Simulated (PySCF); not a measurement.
# C2H2O: excited-state relaxation, vibronic structure

What do calculations give for the excited-state relaxation, vibronic structure of C2H2O (`C=C=O`)?

Programs: PySCF 2.14.0, with routines of our own; each step states its level. All values are computed. Atoms count from 0.

**What is known from experiment.**

Microwave spectroscopy of gaseous ketene gives, as compiled rm(ρ) parameters, C=C = 1.3140 ± 0.0062 Å, C=O = 1.1600 ± 0.0058 Å, C–H = 1.0740 ± 0.0019 Å and an H–C–H angle of 121.58 ± 0.29° [1]. The corresponding substitution (rs) values are C–H = 1.0825 ± 0.0015 Å and H–C–H = 122.56 ± 0.01° [1]. The two sets differ by 0.0085 Å and 0.98°, more than their quoted uncertainties, because the two conventions treat zero-point vibration differently. The compiled gas-phase dipole moment is 1.42 D [2], also given as 1.422 D [3].

In an argon matrix at 4 K, infrared spectra of the products of 2-cyclopentenone pyrolysis at 1300 K show the ν₂ band, the antisymmetric C=C=O stretch, at 2142 cm⁻¹, close to the band of carbon monoxide, and a weaker ketene band at 1380 cm⁻¹ [7]; the position of the latter suits the CH₂ scissoring mode. For CH₂C¹⁸O, formed in a co-deposited C₂H₂ + ¹⁸O₂ + H ice at 10 K, reflection–absorption infrared spectroscopy places ν₂ at 2106 cm⁻¹ [6]. The difference of 36 cm⁻¹ combines the isotopic redshift with the change of surroundings, so it is not a pure isotope shift. These are anharmonic fundamentals; a harmonic calculation should place ν₂ higher by a few tens of cm⁻¹.

The compiled enthalpy of combustion of the gas to CO₂ and liquid water is −1025.4 kJ/mol [4], with the same figure given for 298.15 K [5]. Combined with the standard formation enthalpies of the products, it implies a formation enthalpy of roughly −47 kJ/mol for gaseous ketene. The compiled formation enthalpies are more negative: −14.6 kcal/mol at 298.15 K [8], equivalent to the −61.1 kJ/mol given at 298 K [9], and −57.99 kJ/mol at 0 K [9]. These are old values, too negative by roughly 13 kJ/mol against modern evaluations, and are unsuitable as benchmarks.

Sources

[1] a printed reference work, on structures of free polyatomic molecules
[2] a printed reference work, on gas-phase electric dipole moments of small molecules
[3] a printed reference work, on electric dipole moments of small molecules
[4] a printed reference work, on combustion and vaporisation enthalpies of simple compounds
[5] a printed reference work, on standard thermochemical data of inorganic and organic substances
[6] "Formation of complex molecules in translucent clouds: Acetaldehyde, vinyl alcohol, ketene, and ethanol via nonenergetic processing of C2H2 ice" (2020, arXiv:2002.06971)
[7] "Thermal Decomposition of 2-Cyclopentenone" (2024, doi:10.1021/acs.jpca.4c05532)
[8] a printed reference work, on thermochemical properties of small carbon compounds
[9] a printed reference work, on gas-phase heats of formation of small molecules

The runs below aren't set against these values.

## 1. The starting structure

5 atoms, charge 0, multiplicity 1; geometry from: GFN2-xTB.

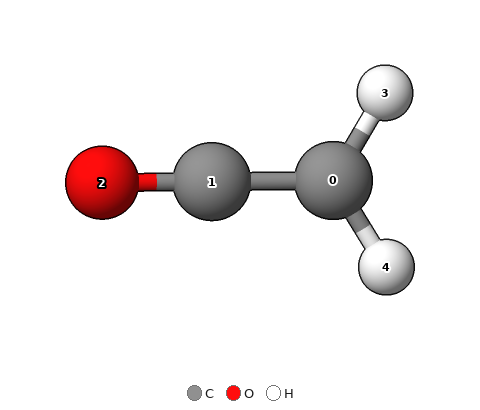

The starting geometry (carbon grey, oxygen red, hydrogen white).

## 2. Relaxing the molecule at PBE0/6-31+G*

The job: settings as JSON, then the geometry in Å.

```
{"job": {"xc": "PBE0", "basis": "6-31+G*", "grid": 1, "kind": "geom"}, "charge": 0, "multiplicity": 1}
C     -0.501155     0.015261     0.150200
C      0.730522    -0.020472    -0.226790
O      1.841199    -0.052777    -0.566428
H     -1.111105    -0.865879     0.135476
H     -0.950838     0.926720     0.490358
```

On the command line:

```bash
$ OMP_NUM_THREADS=1 python excited_run.py task.json out
```

The driver reads the jobs from task.json and runs them one after another.

What it wrote:

```text
step   0  E = -152.42615584  max force = 0.027105
step   1  E = -152.42733785  max force = 0.003189
step   2  E = -152.42734317  max force = 0.000344
optimisation converged
```

Wall time 4.3 s (1 thread of Arm Neoverse N1, shared host); peak memory 0.27 GiB.

The steps of the relaxation:

```
step  energy from step 0 (eV)  largest force component (eV/Å)
   0                   0.0000                          1.3938
   1                  -0.0322                          0.1640
   2                  -0.0323                          0.0177
```

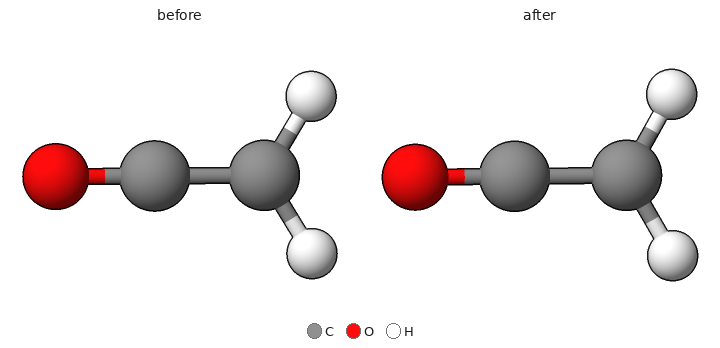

The geometry before (left) and after (right).

Distances of close pairs at the start and the end, largest changes first:

```
 bond  before (Å)  after (Å)  change (Å)
C0–C1       1.289      1.314      +0.026
C0–H3       1.072      1.083      +0.011
C0–H4       1.072      1.083      +0.011
C1–O2       1.162      1.167      +0.006
```

The end geometry stands in the next job.

```
                         at the end point                 value
  point group (found at 0.08 Å tolerance)                   C2v
rotational constants (GHz, main isotopes)  283.1, 10.228, 9.871
                        dipole moment (D)                  1.59
```

## 3. Excited-state relaxation: TDA PBE0/6-31+G*

The job: settings as JSON, then the geometry in Å.

```
{"job": {"kind": "xopt", "state": "S1", "method": "TDA", "freq": true, "xc": "PBE0", "basis": "6-31+G*", "grid": 1}, "charge": 0, "multiplicity": 1}
C     -0.583399    -0.006068     0.200409
C      0.671269    -0.037808    -0.189436
O      1.785580    -0.065540    -0.536494
H     -1.177505    -0.911546     0.177044
H     -1.013337     0.927768     0.541737
```

Level: TDA PBE0/6-31+G* excited-state geometry optimisation, gas phase.

What it wrote:

```text
final grid: 20488 points
cycle   1  E = -152.3523021558  dE =  4.549e-01  |g| = 6.045e-01  |ddm| = 2.677e+00
cycle   2  E = -152.1375354013  dE =  2.148e-01  |g| = 1.233e+00  |ddm| = 1.142e+00
cycle   3  E = -152.4194283532  dE = -2.819e-01  |g| = 1.758e-01  |ddm| = 7.859e-01
cycle   4  E = -152.4268074149  dE = -7.379e-03  |g| = 4.520e-02  |ddm| = 1.768e-01
cycle   5  E = -152.4273077488  dE = -5.003e-04  |g| = 1.118e-02  |ddm| = 5.205e-02
cycle   6  E = -152.4273426429  dE = -3.489e-05  |g| = 1.469e-03  |ddm| = 1.281e-02
cycle   7  E = -152.4273431519  dE = -5.090e-07  |g| = 2.315e-04  |ddm| = 1.532e-03
cycle   8  E = -152.4273431674  dE = -1.549e-08  |g| = 5.847e-05  |ddm| = 3.709e-04
cycle   9  E = -152.4273431685  dE = -1.093e-09  |g| = 4.386e-06  |ddm| = 8.084e-05
cycle  10  E = -152.4273431685  dE = -6.651e-12  |g| = 5.419e-07  |ddm| = 7.728e-06
converged SCF energy = -152.4273431685

vertical S1 at the ground-state geometry: 3.8784 eV
step    E(state)/Eh    max force   excitation/eV  root
  0    -152.28300892   0.093517     3.8890      1
  1    -152.29002485   0.026232     3.4090      1
  2    -152.29370731   0.016115     3.2803      1
  3    -152.30051749   0.033991     3.1109      1
  4    -152.31424046   0.038342     2.2685      1
  5    -152.30781965   0.069789     0.2515      1
optimisation not converged (near crossing with ground state)
```

Run time: 47 s. Hardware: 1 thread of Arm Neoverse N1, shared host; peak memory 0.31 GiB.

Diagnosis: The excited state lay within 0.8 eV of the ground state, the driver's bar for a possible crossing, so it stopped. The remedy is to use a multireference or spin-flip method there. Numbers from the part that failed are no properties of the molecule.

## 4. Excited-state relaxation: UKS PBE0/6-31+G*

The job: settings as JSON, then the geometry in Å.

```
{"job": {"kind": "xopt", "state": "T1", "method": "UKS", "freq": true, "xc": "PBE0", "basis": "6-31+G*", "grid": 1}, "charge": 0, "multiplicity": 1}
C     -0.583399    -0.006068     0.200409
C      0.671269    -0.037808    -0.189436
O      1.785580    -0.065540    -0.536494
H     -1.177505    -0.911546     0.177044
H     -1.013337     0.927768     0.541737
```

With the program's defaults for keys left out, this is: UKS PBE0/6-31+G* excited-state geometry optimisation, gas phase.

What it wrote:

```text
final grid: 20488 points
cycle   1  E = -152.3523021558  dE =  4.549e-01  |g| = 6.045e-01  |ddm| = 2.677e+00
cycle   2  E = -152.1375354013  dE =  2.148e-01  |g| = 1.233e+00  |ddm| = 1.142e+00
cycle   3  E = -152.4194283532  dE = -2.819e-01  |g| = 1.758e-01  |ddm| = 7.859e-01
cycle   4  E = -152.4268074149  dE = -7.379e-03  |g| = 4.520e-02  |ddm| = 1.768e-01
cycle   5  E = -152.4273077488  dE = -5.003e-04  |g| = 1.118e-02  |ddm| = 5.205e-02
cycle   6  E = -152.4273426429  dE = -3.489e-05  |g| = 1.469e-03  |ddm| = 1.281e-02
cycle   7  E = -152.4273431519  dE = -5.090e-07  |g| = 2.315e-04  |ddm| = 1.532e-03
cycle   8  E = -152.4273431674  dE = -1.549e-08  |g| = 5.847e-05  |ddm| = 3.709e-04
cycle   9  E = -152.4273431685  dE = -1.093e-09  |g| = 4.386e-06  |ddm| = 8.084e-05
cycle  10  E = -152.4273431685  dE = -6.651e-12  |g| = 5.419e-07  |ddm| = 7.728e-06
converged SCF energy = -152.4273431685

vertical T1 at the ground-state geometry: 3.4213 eV
step    E(state)/Eh    max force   <S^2>
  0    -152.29966527   0.102052    2.0096
  1    -152.30848919   0.025259    2.0118
  2    -152.31247827   0.018956    2.0112
  3    -152.32282029   0.035876    2.0105
  4    -152.33217866   0.045517    2.0099
  5    -152.33623524   0.064174    2.0094
  6    -152.34683603   0.022424    2.0102
  7    -152.34853663   0.012951    2.0104
  8    -152.34931597   0.006873    2.0106
  9    -152.34951393   0.002566    2.0104
 10    -152.34963049   0.001760    2.0103
 11    -152.34966032   0.001434    2.0103
 12    -152.34966891   0.000468    2.0104
 13    -152.34967017   0.000273    2.0104
optimisation converged
vertical emission 0.2310 eV, adiabatic 2.1136 eV, Stokes shift 3.1903 eV, reorganisation 1.3077 (excited) and 1.8826 eV (ground)
zero-point change -0.0318 eV, 0-0 energy 2.0818 eV
frequencies of the excited state (cm-1): 407 464 796 1009 1089 1457 1837 3154 3307
```

Wall time 67 s (1 thread of Arm Neoverse N1, shared host); peak memory 0.31 GiB.

From this job:

```
                                     quantity    value
vertical gap at the ground-state geometry, T1  3.42 eV
                         adiabatic energy, T1  2.11 eV
     vertical gap at the relaxed geometry, T1  0.23 eV
               difference of the two gaps, T1  3.19 eV
                    geometry moved (RMSD), T1  0.366 Å
```

Bonds of the start that changed most:

```
 bond  start (Å)  end (Å)
C0–C1      1.314    1.437
C1–O2      1.167    1.198
C0–H3      1.083    1.091
C0–H4      1.083    1.084
```

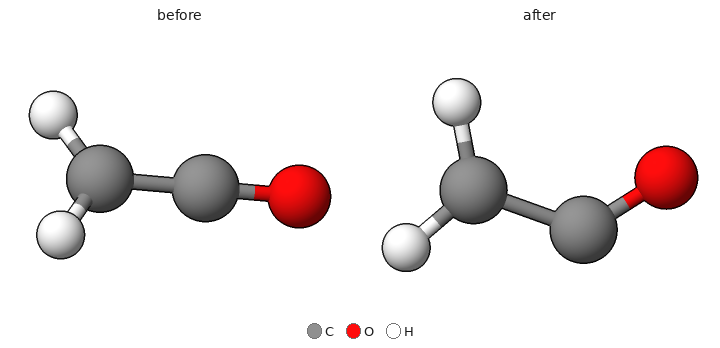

Before and after.

Mulliken spin populations:

```
atom  value (e)
  C0       0.87
  C1       0.73
  O2       0.47
  H3      -0.01
  H4      -0.06
```

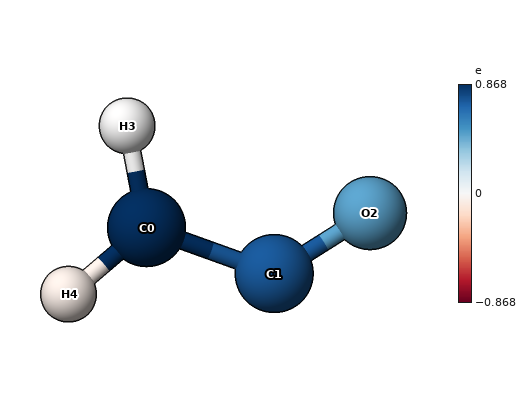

Mulliken spin populations, as colours on the atoms.

## 5. Excited-state relaxation: TDA PBE0/6-31+G*

The job: settings as JSON, then the geometry in Å.

```
{"job": {"kind": "xopt", "state": "T1", "method": "TDA", "xc": "PBE0", "basis": "6-31+G*", "grid": 1}, "charge": 0, "multiplicity": 1}
C     -0.583399    -0.006068     0.200409
C      0.671269    -0.037808    -0.189436
O      1.785580    -0.065540    -0.536494
H     -1.177505    -0.911546     0.177044
H     -1.013337     0.927768     0.541737
```

Level: TDA PBE0/6-31+G* excited-state geometry optimisation, gas phase.

What it wrote:

```text
final grid: 20488 points
cycle   1  E = -152.3523021558  dE =  4.549e-01  |g| = 6.045e-01  |ddm| = 2.677e+00
cycle   2  E = -152.1375354013  dE =  2.148e-01  |g| = 1.233e+00  |ddm| = 1.142e+00
cycle   3  E = -152.4194283532  dE = -2.819e-01  |g| = 1.758e-01  |ddm| = 7.859e-01
cycle   4  E = -152.4268074149  dE = -7.379e-03  |g| = 4.520e-02  |ddm| = 1.768e-01
cycle   5  E = -152.4273077488  dE = -5.003e-04  |g| = 1.118e-02  |ddm| = 5.205e-02
cycle   6  E = -152.4273426429  dE = -3.489e-05  |g| = 1.469e-03  |ddm| = 1.281e-02
cycle   7  E = -152.4273431519  dE = -5.090e-07  |g| = 2.315e-04  |ddm| = 1.532e-03
cycle   8  E = -152.4273431674  dE = -1.549e-08  |g| = 5.847e-05  |ddm| = 3.709e-04
cycle   9  E = -152.4273431685  dE = -1.093e-09  |g| = 4.386e-06  |ddm| = 8.084e-05
cycle  10  E = -152.4273431685  dE = -6.651e-12  |g| = 5.419e-07  |ddm| = 7.728e-06
converged SCF energy = -152.4273431685

vertical T1 at the ground-state geometry: 3.4742 eV
step    E(state)/Eh    max force   excitation/eV  root
  0    -152.29769277   0.098516     3.4894      1
  1    -152.30832390   0.029323     2.9604      1
  2    -152.31469677   0.042458     2.7065      1
  3    -152.31222107   0.044339     0.5640      1
optimisation not converged (near crossing with ground state)
```

Wall time 11 s (1 thread of Arm Neoverse N1, shared host); peak memory 0.31 GiB.

Why it failed: The excited state lay within 0.8 eV of the ground state, the driver's bar for a possible crossing, so it stopped. Cure: use a multireference or spin-flip method there. Numbers from the part that failed are no properties of the molecule.

## 6. Vibronic structure: TDA PBE0/6-31+G*

The job: settings as JSON, then the geometry in Å.

```
{"job": {"kind": "vib", "tda": true, "freq": true, "xc": "PBE0", "basis": "6-31+G*", "grid": 1}, "charge": 0, "multiplicity": 1}
C     -0.583399    -0.006068     0.200409
C      0.671269    -0.037808    -0.189436
O      1.785580    -0.065540    -0.536494
H     -1.177505    -0.911546     0.177044
H     -1.013337     0.927768     0.541737
```

Level: TDA PBE0/6-31+G* vertical-gradient vibronic structure (displaced harmonic oscillators, Condon), gas phase.

What it wrote:

```text
final grid: 20488 points
cycle   1  E = -152.3523021558  dE =  4.549e-01  |g| = 6.045e-01  |ddm| = 2.677e+00
cycle   2  E = -152.1375354013  dE =  2.148e-01  |g| = 1.233e+00  |ddm| = 1.142e+00
cycle   3  E = -152.4194283532  dE = -2.819e-01  |g| = 1.758e-01  |ddm| = 7.859e-01
cycle   4  E = -152.4268074149  dE = -7.379e-03  |g| = 4.520e-02  |ddm| = 1.768e-01
cycle   5  E = -152.4273077488  dE = -5.003e-04  |g| = 1.118e-02  |ddm| = 5.205e-02
cycle   6  E = -152.4273426429  dE = -3.489e-05  |g| = 1.469e-03  |ddm| = 1.281e-02
cycle   7  E = -152.4273431519  dE = -5.090e-07  |g| = 2.315e-04  |ddm| = 1.532e-03
cycle   8  E = -152.4273431674  dE = -1.549e-08  |g| = 5.847e-05  |ddm| = 3.709e-04
cycle   9  E = -152.4273431685  dE = -1.093e-09  |g| = 4.386e-06  |ddm| = 8.084e-05
cycle  10  E = -152.4273431685  dE = -6.651e-12  |g| = 5.419e-07  |ddm| = 7.728e-06
converged SCF energy = -152.4273431685

Singlet excitations (eV, f): 3.878 (0.0000)  6.082 (0.0498)  7.212 (0.0066)  7.350 (0.0000)  7.487 (0.1363)  8.228 (0.0059)

State S1  3.8784 eV  f = 0.00000  H->L 1.00
  relaxed dipole 2.471 D, largest gradient of the excitation energy 0.0727 Eh/bohr
  mode    cm-1        S   lambda/meV  Raman
    5   1188.8    1.5768     232.4   1.000
    8   3228.2    0.0238       9.5   0.111
  reorganisation energy 0.2434 eV, total S 1.606, 0-0 3.6350 eV
  absorption maximum 3.783 eV, width 0.320 eV

State S2  6.0821 eV  f = 0.04980  H->L+1 0.99
  relaxed dipole 1.449 D, largest gradient of the excitation energy 0.1064 Eh/bohr
  mode    cm-1        S   lambda/meV  Raman
    7   2257.6    0.3639     101.9   1.000
    6   1427.2    0.0707      12.5   0.078
    5   1188.8    0.0438       6.5   0.033
  reorganisation energy 0.1224 eV, total S 0.482, 0-0 5.9597 eV
  absorption maximum 5.960 eV, width 0.038 eV

State S5  7.4870 eV  f = 0.13632  H->L+2 0.76, H->L+5 0.12, H-1->L 0.09
  relaxed dipole 0.880 D, largest gradient of the excitation energy 0.0472 Eh/bohr
  mode    cm-1        S   lambda/meV  Raman
    5   1188.8    0.3366      49.6   1.000
    7   2257.6    0.0578      16.2   0.619
    8   3228.2    0.0082       3.3   0.179
  reorganisation energy 0.0691 eV, total S 0.403, 0-0 7.4179 eV
  absorption maximum 7.418 eV, width 0.038 eV

State T1  3.4742 eV  f = 0.00000  H->L 1.00
  relaxed dipole 2.627 D, largest gradient of the excitation energy 0.0776 Eh/bohr
  mode    cm-1        S   lambda/meV  Raman
    5   1188.8    1.5612     230.1   1.000
    8   3228.2    0.0228       9.1   0.108
    7   2257.6    0.0141       3.9   0.033
  reorganisation energy 0.2433 eV, total S 1.599, 0-0 3.2309 eV
  absorption maximum 3.379 eV, width 0.320 eV
```

It took 4 s on 1 thread of Arm Neoverse N1, shared host; peak memory 0.32 GiB.

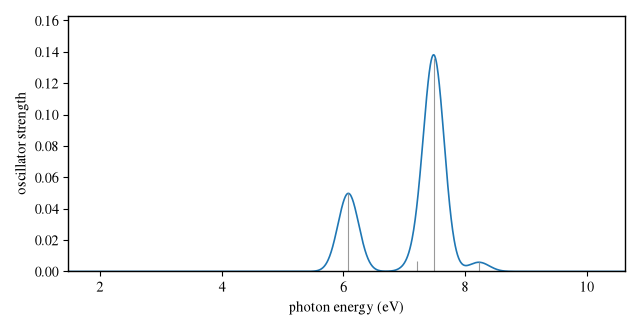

Absorption lines of the singlets. Lines are broadened to a width of 0.40 eV (Gaussian).

## 7. Outcome

| quantity | value |
| --- | --- |
| point group | C2v |
| rotational constants (main isotopes) | 283.07, 10.23, 9.87 GHz |
| vertical gap at the ground-state geometry, T1 (step 4, UKS PBE0/6-31+G*) | 3.42 eV |
| adiabatic energy, T1 (step 4, UKS PBE0/6-31+G*) | 2.11 eV |
| vertical gap at the relaxed geometry, T1 (step 4, UKS PBE0/6-31+G*) | 0.23 eV |
| difference of the two gaps, T1 (step 4, UKS PBE0/6-31+G*) | 3.19 eV |
| S1: vertical, reorganisation, 0-0, total S (step 6, TDA PBE0/6-31+G*, modes from PBE0/6-31+G*) | 3.88, 0.24, 3.63 eV; 1.6 |
| S2: vertical, reorganisation, 0-0, total S (step 6, TDA PBE0/6-31+G*, modes from PBE0/6-31+G*) | 6.08, 0.12, 5.96 eV; 0.5 |
| S5: vertical, reorganisation, 0-0, total S (step 6, TDA PBE0/6-31+G*, modes from PBE0/6-31+G*) | 7.49, 0.07, 7.42 eV; 0.4 |
| runs | 2 failed, 0 ended on unsound input |

What this shows: Over 2 steps the energy fell by 0.032 eV; of the close pairs, C0–C1 changed most, 1.289 to 1.314 Å. In step 4 the gap at the relaxed geometry is under 0.8 eV, where a single closed-shell reference fails, so that gap and differences built on it are unreliable. In step 4 (excited-state relaxation), among the bonds C0–C1 changes most, from 1.314 to 1.437 Å. The atoms move far more than that, so angles or torsions carry the main change. The vibronic model keeps the ground-state modes and shifts them along the gradient alone, so it can miss much of the relaxation that a full optimisation finds.
